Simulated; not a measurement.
**FH: geometry optimisation in Python**

What geometry does FH take? Aim: a geometry optimisation, for FH, run from a script. SMILES: F.

Program: the Python package of the program. Level of theory: PBE0/def2-SVP. These are calculated values, not measurements.

**1. The structure**

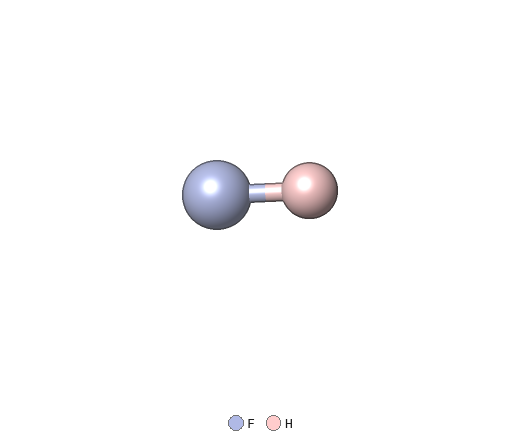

The structure that the script starts from, seen from a chosen angle (fluorine light blue, hydrogen pink).

No structure file is read: the coordinates are typed or built in the script.

**2. Script**

The input, opt.py:

```python
"""Minimum-energy structure of FH."""

import dft as az
import numpy as np

fh = (
    az.Crystal.molecule()
    .atom("F", (0.4928, 0.0, 0.0))
    .atom("H", (-0.4928, 0.0, 0.0))
)

setup = (
    fh.calculation()
    .basis(gaussian="def2-SVP")  # the orbital basis, by name
    .functional("PBE0")
)
symbols = [site.symbol for site in fh.cartesian_sites]
start = np.array([site.position_ang for site in fh.cartesian_sites], dtype=float)
summary = setup.relax(force_tolerance=0.005).run().report
end = np.array(summary["positions_ang"])

for key in ("converged", "free_energy_ev", "reference_energy_ev", "n_frozen", "n_occupied", "n_virtual"):
    print(f"{key:22s} {summary[key]}")

print("final positions (A) and the move of each atom")
for symbol, xyz, old in zip(symbols, end, start):
    print(f"{symbol:2s} {xyz[0]:10.5f} {xyz[1]:10.5f} {xyz[2]:10.5f}   {np.linalg.norm(xyz - old):7.4f}")
with open("fh_opt.xyz", "w") as handle:
    handle.write(f"{len(symbols)}\nrelaxed FH\n")
    handle.writelines(f"{s:2s} {x:11.6f} {y:11.6f} {z:11.6f}\n" for s, (x, y, z) in zip(symbols, end))
```

**3. The input behind the calls**

The package turns the script's settings into the engine's input:

```yaml
crystal:
  periodic: [false, false, false]
  atoms:
    - { symbol: F, position_ang: [0.4928, 0.0, 0.0] }
    - { symbol: H, position_ang: [-0.4928, 0.0, 0.0] }
basis:
  gaussian:
    orbitals: def2-SVP
hamiltonian:
  xc: pbe0
relax:
  f_tol: 0.005
```

**4. Running it**

The run is started by

```bash
python opt.py
```

**Question.** What results will this script give? Wanted: total energy; dipole moment; moves of the relaxation; energy gained; last largest force component.

The runs gave:

| quantity | value |
| --- | --- |
| total energy | -2728.1691 eV |
| dipole moment | 1.86 D |
| moves of the relaxation | 4 |
| energy gained | 0.111 eV |
| last largest force component | 0.0006 eV/Å |

The relaxed geometry gives a rotational constant B of 20.8 cm⁻¹ for the commonest isotopes; measured is 20.9555 cm⁻¹ (a printed reference work, textbook), a miss of -0.7 %. After 4 moves the largest shift is 0.033 Å. A measured dipole moment of FH is 1.82653 D (Liu, Meijer, Perez-Rios, Phys. Chem. Chem. Phys. 22 (2020) 24191); the calculated 1.86 D misses it by +1.9 %. 3 values of this kind are on record (1.819 to 1.827 D); this one was drawn at random among those near their median. The end point is the stationary point reached from this start; no frequency run checks that it is a minimum, and the basis set is modest.

**Sources of the measured values.**

From a printed reference work, textbook, for the gas of FH: rotational constant 20.9555 cm⁻¹.

From Liu, Meijer, Perez-Rios, Phys. Chem. Chem. Phys. 22 (2020) 24191, for the gas of FH: dipole moment 1.82653 D.

Run times: of two timed runs behind this (inputs of 2 atoms), the shorter took 0.52 s of wall time and the longer 0.9 s, on one thread of Intel Xeon 6975P-C (Granite Rapids). The hosts were shared, and the program was a development build.
